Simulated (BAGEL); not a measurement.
# CH3F (fluoromethane): levels of theory compared

Aim: a comparison of 6 runs (HF/3-21G, HF/def2-SVP, B3LYP/6-31G*, RI-MP2/STO-3G, RI-MP2/6-31G, RI-MP2/cc-pVDZ) of CH3F (fluoromethane). 

The results are computed with BAGEL 1.2.2.

7 further runs of the same task are left out: 7 that didn't finish.

**What is known from experiment.**

The species is fluoromethane, a symmetric top of C₃ᵥ symmetry, and most of the values are compiled ones from reference works. The compiled geometry has a C–F bond of 1.383 Å, a C–H bond of 1.100 Å and an H–C–H angle of 110.6° [6]; a rounded C–F length of 139 pm is also tabulated [10]. Hard X-ray diffraction on the fluid near and above its critical point gave a C–F distance of 1.416 ± 0.008 Å, independent of density [9]. This distance, called an equilibrium one in the source, comes from a Debye-equation fit with a separate displacement parameter [9]. It exceeds the compiled 1.383 Å by 0.033 Å, about four times its stated uncertainty, and is unusually long for this molecule, so it is a poor reference for the free-molecule geometry. The rotational constant B, perpendicular to the symmetry axis, is 25536.12 MHz [8]. An older microwave value of 0.851204 cm⁻¹ [7] is about 0.07% lower on conversion; the former is preferred because it matches the well-established ground-state constant.

The C–F stretch ν₃ of the isolated monomer lies at 1048.6 cm⁻¹ in the infrared [13]. An older compiled value puts the CH₃ deformation ν₂ at 1468 cm⁻¹ [14], but this figure is closer to the degenerate deformation ν₅, which lies slightly above ν₂, so the assignment is doubtful. The electric dipole moment is given as 6.19 × 10⁻³⁰ C m [1], 1.85 D [2] and 1.858 D [3], which agree to within 0.01 D. The mean static polarisability, from the dielectric constant, is 3.30 × 10⁻⁴⁰ C² m² J⁻¹ [1].

Photoelectron spectroscopy gives an adiabatic ionisation energy of 12.54 eV and a vertical one of 13.05 eV for the 2e orbital [4]; another compilation has 12.47 eV for the first ionisation energy [5]. The vertical value is the one to set beside a calculation at the fixed geometry of the neutral molecule. Core-level binding energies from X-ray photoelectron spectroscopy are 293.6 ± 0.2 eV for C 1s and 692.4 ± 0.2 eV for F 1s [11]. The proton affinity is 598.9 kJ/mol [12], and the C–F bond strength, for dissociation into CH₃ and F, is 460 kJ/mol [10]. Relative to a static calculation, anharmonicity lowers the C–F stretch by roughly 20–30 cm⁻¹, zero-point energy lowers the bond strength by roughly 25 kJ/mol, and the dielectric polarisability includes a positive vibrational part beyond the electronic one.

The compiled ¹H NMR shifts of the methyl protons are 4.26 ppm [18], 4.3 ppm [17] and 4.5 ppm [16], and the geminal ²J(H–H) coupling is −9.6 Hz [15]; these are suited only to coarse comparison.

Sources

[1] a printed reference work, on molecular polarisabilities and hyperpolarisabilities of small molecules
[2] a printed reference work, on gas-phase electric dipole moments of small molecules
[3] a printed reference work, on permittivity and dipole moments of gases
[4] a printed reference work, on ionization energies of small gas-phase molecules
[5] a printed reference work, on gas-phase proton affinities and ionisation energies
[6] a printed reference work, on calculated and experimental geometries of small molecules
[7] a printed reference work, on microwave rotational spectroscopy of symmetric top molecules
[8] a printed reference work, on rotational energy levels of symmetric rotor molecules
[9] "The structure of fluid trifluoromethane and methylfluoride" (2000, arXiv:cond-mat/0006157)
[10] a printed reference work, on naming, properties and preparation of alkyl halides
[11] a printed reference work, on core-level binding energies of small gas molecules
[12] a printed reference work, on gas-phase proton affinities of small molecules
[13] a printed reference work, on infrared predissociation spectroscopy of size-selected molecular clusters
[14] a printed reference work, on photoelectron spectra of fluoromethanes and halogenated ethane
[15] a printed reference work, on geminal proton coupling constants in NMR spectroscopy
[16] a printed reference work, on proton NMR chemical shifts of organic groups
[17] a printed reference work, on proton NMR shifts, units and azeotrope tables
[18] a printed reference work, on proton NMR chemical shifts and substituent effects

The runs below aren't set against these values.

### 1 Starting point

CH3F has 5 atoms, charge 0, and is taken as a singlet. SMILES: `CF`. The coordinates come from a PBE0-D4/def2-TZVP relaxation.

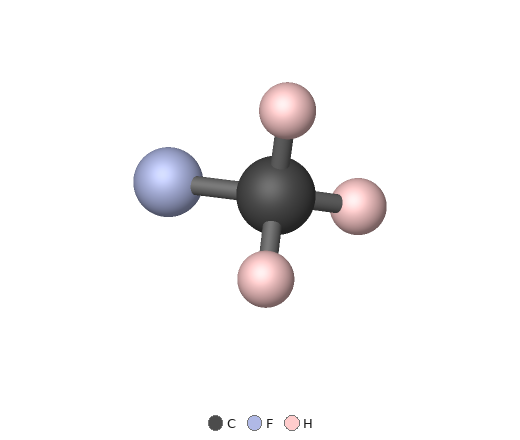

Viewed from a chosen angle; carbon dark grey, fluorine light blue, hydrogen pink.

### 2 The energy at HF/3-21G (run 1)

calc.json

```json
{ "bagel": [

{
  "title": "molecule",
  "basis": "3-21g",
  "df_basis": "qzvpp-jkfit",
  "angstrom": true,
  "geometry": [
    { "atom": "C", "xyz": [      -0.050700,       0.032900,       0.007800 ] },
    { "atom": "F", "xyz": [       1.094100,      -0.710500,      -0.168600 ] },
    { "atom": "H", "xyz": [      -0.918700,      -0.626900,      -0.058000 ] },
    { "atom": "H", "xyz": [      -0.104800,       0.796000,      -0.772000 ] },
    { "atom": "H", "xyz": [      -0.019800,       0.508500,       0.990700 ] }
  ]
},

{ "title": "hf", "df": false },

{ "title": "print", "file": "orbitals.molden", "orbitals": true }

]}
```

Started as:

```console
$ BAGEL_NUM_THREADS=1 BAGEL calc.json > calc.out
```

What it wrote:

```text
* using 1 threads per process

  ===============================================================
  ===============================================================

  *** Geometry ***

  { "atom" : "C", "xyz" : [     -0.095809,      0.062172,      0.014740 ] },
  { "atom" : "F", "xyz" : [      2.067549,     -1.342650,     -0.318608 ] },
  { "atom" : "H", "xyz" : [     -1.736091,     -1.184669,     -0.109604 ] },
  { "atom" : "H", "xyz" : [     -0.198043,      1.504222,     -1.458869 ] },
  { "atom" : "H", "xyz" : [     -0.037417,      0.960926,      1.872152 ] },

  Number of auxiliary basis functions:      206

  Since a DF basis is specified, we compute 2- and 3-index integrals:
    o Being stored without compression. Storage requirement is 0.001 GB

  Number of basis functions:       24
  Number of electrons      :       18

    * METHOD: MOLECULE                             0.03

  *** RHF ***

  === Nuclear Repulsion ===
    37.4512500556

      * DIIS with orbital gradients will be used.

  === RHF iteration (3-21g) ===
      0       -136.02664857          0.05607808           0.00
      1       -138.15496194          0.05066405           0.01
      2       -138.26610320          0.01515248           0.01
      3       -138.28058753          0.00189010           0.01
      4       -138.28084517          0.00119641           0.00
      5       -138.28092175          0.00014394           0.00
      6       -138.28092431          0.00002250           0.00
      7       -138.28092438          0.00000498           0.00
      8       -138.28092439          0.00000167           0.00
      9       -138.28092439          0.00000049           0.00
     10       -138.28092439          0.00000010           0.00
     11       -138.28092439          0.00000003           0.00
     12       -138.28092439          0.00000001           0.00
    * SCF iteration converged.

    * Permanent dipole moment:
           (    0.729484,    -0.473677,    -0.112408) a.u.

    * METHOD: HF                                   0.10

    * METHOD: PRINT                                0.00

  ===============================================================
```

It took 0.26 s on 1 thread of Arm Neoverse V1, shared host.

### 3 The energy at HF/def2-SVP (run 2)

input.json

```json
{ "bagel": [

{
  "title": "molecule",
  "basis": "svp",
  "df_basis": "qzvpp-jkfit",
  "angstrom": false,
  "geometry": [
    { "atom": "C", "xyz": [    -0.09580911,     0.06217199,     0.01473986 ] },
    { "atom": "F", "xyz": [     2.06754935,    -1.34265041,    -0.31860782 ] },
    { "atom": "H", "xyz": [    -1.73609139,    -1.18466931,    -0.10960412 ] },
    { "atom": "H", "xyz": [    -0.19804330,     1.50422200,    -1.45886857 ] },
    { "atom": "H", "xyz": [    -0.03741658,     0.96092573,     1.87215167 ] }
  ]
},

{
  "title": "hf",
  "df": false
},

{
  "title": "print",
  "file": "orbitals.molden",
  "orbitals": true
}

]}
```

Started as:

```console
$ BAGEL_NUM_THREADS=1 BAGEL input.json > input.out
```

What it wrote:

```text
* using 1 threads per process

  ===============================================================
  ===============================================================

  *** Geometry ***

  { "atom" : "C", "xyz" : [     -0.095809,      0.062172,      0.014740 ] },
  { "atom" : "F", "xyz" : [      2.067549,     -1.342650,     -0.318608 ] },
  { "atom" : "H", "xyz" : [     -1.736091,     -1.184669,     -0.109604 ] },
  { "atom" : "H", "xyz" : [     -0.198043,      1.504222,     -1.458869 ] },
  { "atom" : "H", "xyz" : [     -0.037417,      0.960926,      1.872152 ] },

  Number of auxiliary basis functions:      206

  Since a DF basis is specified, we compute 2- and 3-index integrals:
    o Being stored without compression. Storage requirement is 0.003 GB

  Number of basis functions:       43
  Number of electrons      :       18

    * METHOD: MOLECULE                             0.04

  *** RHF ***

  === Nuclear Repulsion ===
    37.4512501303

      * DIIS with orbital gradients will be used.

  === RHF iteration (svp) ===
      0       -134.33597336          0.04339406           0.03
      1       -138.60792162          0.04971146           0.03
      2       -138.87746528          0.01931310           0.03
      3       -138.92603310          0.00458567           0.03
      4       -138.92892435          0.00176113           0.03
      5       -138.92951039          0.00034387           0.03
      6       -138.92954681          0.00006456           0.03
      7       -138.92954845          0.00001614           0.03
      8       -138.92954854          0.00000347           0.03
      9       -138.92954854          0.00000067           0.03
     10       -138.92954854          0.00000024           0.03
     11       -138.92954854          0.00000007           0.03
     12       -138.92954854          0.00000002           0.03
     13       -138.92954854          0.00000000           0.03
    * SCF iteration converged.

    * Permanent dipole moment:
           (    0.701509,    -0.455516,    -0.108094) a.u.

    * METHOD: HF                                   0.51

    * METHOD: PRINT                                0.01

  ===============================================================
```

It took 0.69 s on 1 thread of Arm Neoverse V1, shared host.

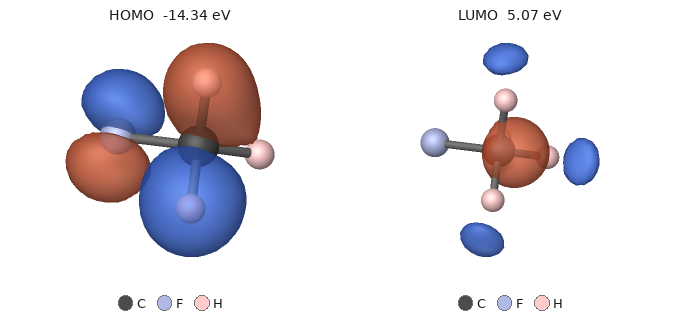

Frontier orbitals of this run, surfaces at ±0.2 Å^-3/2.

Run 3 isn't shown in full; the table further down has it.

### 4 Energy and gradient at RI-MP2/STO-3G (density fitting with qzvpp-jkfit, cc-pv5z-ri for correlation) (run 4)

input.json

```json
{ "bagel": [

{
  "title": "molecule",
  "basis": "sto-3g",
  "df_basis": "qzvpp-jkfit",
  "angstrom": "true",
  "geometry": [
    { "atom": "C", "xyz": [   -0.050700,    0.032900,    0.007800 ] },
    { "atom": "F", "xyz": [    1.094100,   -0.710500,   -0.168600 ] },
    { "atom": "H", "xyz": [   -0.918700,   -0.626900,   -0.058000 ] },
    { "atom": "H", "xyz": [   -0.104800,    0.796000,   -0.772000 ] },
    { "atom": "H", "xyz": [   -0.019800,    0.508500,    0.990700 ] }
  ]
},
{
  "title": "force",
  "method": [
    {
      "title": "mp2",
      "charge": 0,
      "ncore": 2,
      "aux_basis": "cc-pv5z-ri"
    }
  ]
}

]}
```

Started as:

```console
$ BAGEL_NUM_THREADS=1 BAGEL input.json > input.out
```

What it wrote:

```text
* using 1 threads per process

  ===============================================================
  ===============================================================

  *** Geometry ***

  { "atom" : "C", "xyz" : [     -0.095809,      0.062172,      0.014740 ] },
  { "atom" : "F", "xyz" : [      2.067549,     -1.342650,     -0.318608 ] },
  { "atom" : "H", "xyz" : [     -1.736091,     -1.184669,     -0.109604 ] },
  { "atom" : "H", "xyz" : [     -0.198043,      1.504222,     -1.458869 ] },
  { "atom" : "H", "xyz" : [     -0.037417,      0.960926,      1.872152 ] },

  Number of auxiliary basis functions:      206

  Since a DF basis is specified, we compute 2- and 3-index integrals:
    o Being stored without compression. Storage requirement is 0.000 GB

[... 20 lines left out ...]
    * SCF iteration converged.
[... 1 line left out ...]
    * Permanent dipole moment:
[... 13 lines left out ...]
      MP2 correlation energy:   -0.0677922584
[... 1 line left out ...]
    * Permanent dipole moment: MP2 unrelaxed
[... 4 lines left out ...]
      0     0.00049063142243           0.00
      1     0.00008856496708           0.00
      2     0.00001254424658           0.00
      3     0.00000076665789           0.00
      4     0.00000007082066           0.00
      5     0.00000000216125           0.00

    * Permanent dipole moment: MP2 relaxed
           (    0.316784,    -0.205701,    -0.048811) a.u.

  * Nuclear energy gradient

    o Atom   0
        x         -0.0044175250
        y          0.0027691995
        z          0.0006959163
    o Atom   1
        x         -0.0285879204
        y          0.0185636673
        z          0.0044094369
    o Atom   2
        x          0.0192560401
        y          0.0051810281
        z         -0.0000877191
    o Atom   3
        x          0.0074803934
        y         -0.0153138927
        z          0.0101712492
    o Atom   4
        x          0.0062690119
        y         -0.0112000022
        z         -0.0151888833

    * METHOD: FORCE                                0.72

  ===============================================================
```

Run time: 0.89 s. Hardware: 1 thread of Arm Neoverse V1, shared host.

Run 5 isn't shown in full; the table further down has it.

### 5 A single-point energy at RI-MP2/cc-pVDZ (density fitting with cc-pvdz-jkfit, cc-pvtz-ri for correlation) (run 6)

input.json

```json
{ "bagel" : [

{
  "title" : "molecule",
  "basis" : "cc-pvdz.json",
  "df_basis" : "cc-pvdz-jkfit",
  "angstrom" : true,
  "geometry" : [
    { "atom" : "C", "xyz" : [   -0.050700,    0.032900,    0.007800 ] },
    { "atom" : "F", "xyz" : [    1.094100,   -0.710500,   -0.168600 ] },
    { "atom" : "H", "xyz" : [   -0.918700,   -0.626900,   -0.058000 ] },
    { "atom" : "H", "xyz" : [   -0.104800,    0.796000,   -0.772000 ] },
    { "atom" : "H", "xyz" : [   -0.019800,    0.508500,    0.990700 ] }
  ]
},
{
  "title" : "hf"
},
{
  "title" : "mp2",
  "ncore" : 2,
  "aux_basis" : "cc-pvtz-ri"
}

]}
```

The basis set cc-pVDZ is read from a file made from the Basis Set Exchange's data (not shown).

Started as:

```console
$ BAGEL_NUM_THREADS=1 BAGEL input.json > input.out
```

What it wrote:

```text
* using 1 threads per process

  ===============================================================
  ===============================================================

  *** Geometry ***

  { "atom" : "C", "xyz" : [     -0.095809,      0.062172,      0.014740 ] },
  { "atom" : "F", "xyz" : [      2.067549,     -1.342650,     -0.318608 ] },
  { "atom" : "H", "xyz" : [     -1.736091,     -1.184669,     -0.109604 ] },
  { "atom" : "H", "xyz" : [     -0.198043,      1.504222,     -1.458869 ] },
  { "atom" : "H", "xyz" : [     -0.037417,      0.960926,      1.872152 ] },

  Number of auxiliary basis functions:      209

  Since a DF basis is specified, we compute 2- and 3-index integrals:
    o Being stored without compression. Storage requirement is 0.003 GB

  Number of basis functions:       43
  Number of electrons      :       18

    * METHOD: MOLECULE                             0.03

  *** RHF ***

  === Nuclear Repulsion ===
    37.4512500556

      * DIIS with orbital gradients will be used.

  === RHF iteration (cc-pvdz.json) ===
      0       -138.96348503          0.01795044           0.00
      1       -139.02536435          0.00997646           0.00
      2       -139.04419677          0.00179447           0.00
      3       -139.04492731          0.00046664           0.00
      4       -139.04495487          0.00007401           0.00
      5       -139.04495613          0.00002058           0.00
      6       -139.04495627          0.00000517           0.00
      7       -139.04495628          0.00000091           0.00
      8       -139.04495628          0.00000040           0.00
      9       -139.04495628          0.00000010           0.00
     10       -139.04495628          0.00000002           0.00
     11       -139.04495628          0.00000000           0.00
    * SCF iteration converged.

    * Permanent dipole moment:
           (    0.678699,    -0.440702,    -0.104580) a.u.

    * METHOD: HF                                   0.08

  *** RHF ***

  === Nuclear Repulsion ===
    37.4512500556

      * DIIS with orbital gradients will be used.

  === RHF iteration (cc-pvdz.json) ===
      0       -139.04495628          0.00000000           0.00
    * SCF iteration converged.

    * Permanent dipole moment:
           (    0.678699,    -0.440702,    -0.104580) a.u.

  === DF-MP2 calculation ===

    * freezing 2 orbitals
  Number of auxiliary basis functions:      252

  Since a DF basis is specified, we compute 2- and 3-index integrals:
    o Being stored without compression. Storage requirement is 0.004 GB

  Number of basis functions:       43
  Number of electrons      :       18

    * 3-index integral transformation done
    * assembly done

      MP2 correlation energy:   -0.3337398380      0.04

      MP2 total energy:       -139.3786961216

    * METHOD: MP2                                  0.05

  ===============================================================
```

It took 0.28 s on 1 thread of Arm Neoverse V1, shared host.

### 6 The series

```tsv
run	level	integral approximation	task	energy (Eh)	dipole moment (D)	wall time
1	HF/3-21G	none	energy	-138.280924	2.23	0.26 s
2	HF/def2-SVP	none	energy	-138.929549	2.14	0.69 s
3	B3LYP/6-31G* (density fitting with qzvpp-jkfit, spherical functions)	qzvpp-jkfit	energy	-139.731879	1.69	1.1 s
4	RI-MP2/STO-3G (density fitting with qzvpp-jkfit, cc-pv5z-ri for correlation)	qzvpp-jkfit	gradient	-137.236419	0.97	0.89 s
5	RI-MP2/6-31G (density fitting with svp-jkfit, cc-pvtz-ri for correlation)	svp-jkfit	gradient	-139.205579	2.16	0.67 s
6	RI-MP2/cc-pVDZ (density fitting with cc-pvdz-jkfit, cc-pvtz-ri for correlation)	cc-pvdz-jkfit	energy	-139.378696	–	0.28 s
```

### 7 What came out

| quantity | value |
| --- | --- |
| run 6: total energy | -139.37870 Eh |
| run 6: correlation energy (2 core orbitals frozen) | -333.7 mEh |

What this shows: Over runs 1, 2, 3, 4, 5 the dipole moment (its size) runs from 0.97 D (RI-MP2/STO-3G) to 2.23 D (HF/3-21G). The two ends differ in method and basis. Over runs 1, 2, 3 the HOMO–LUMO gap runs from 11.91 eV (B3LYP/6-31G*) to 21.45 eV (HF/3-21G). In run 4 the basis is minimal, so the values are rough. All runs together took 3.9 s, the longest 1.1 s.
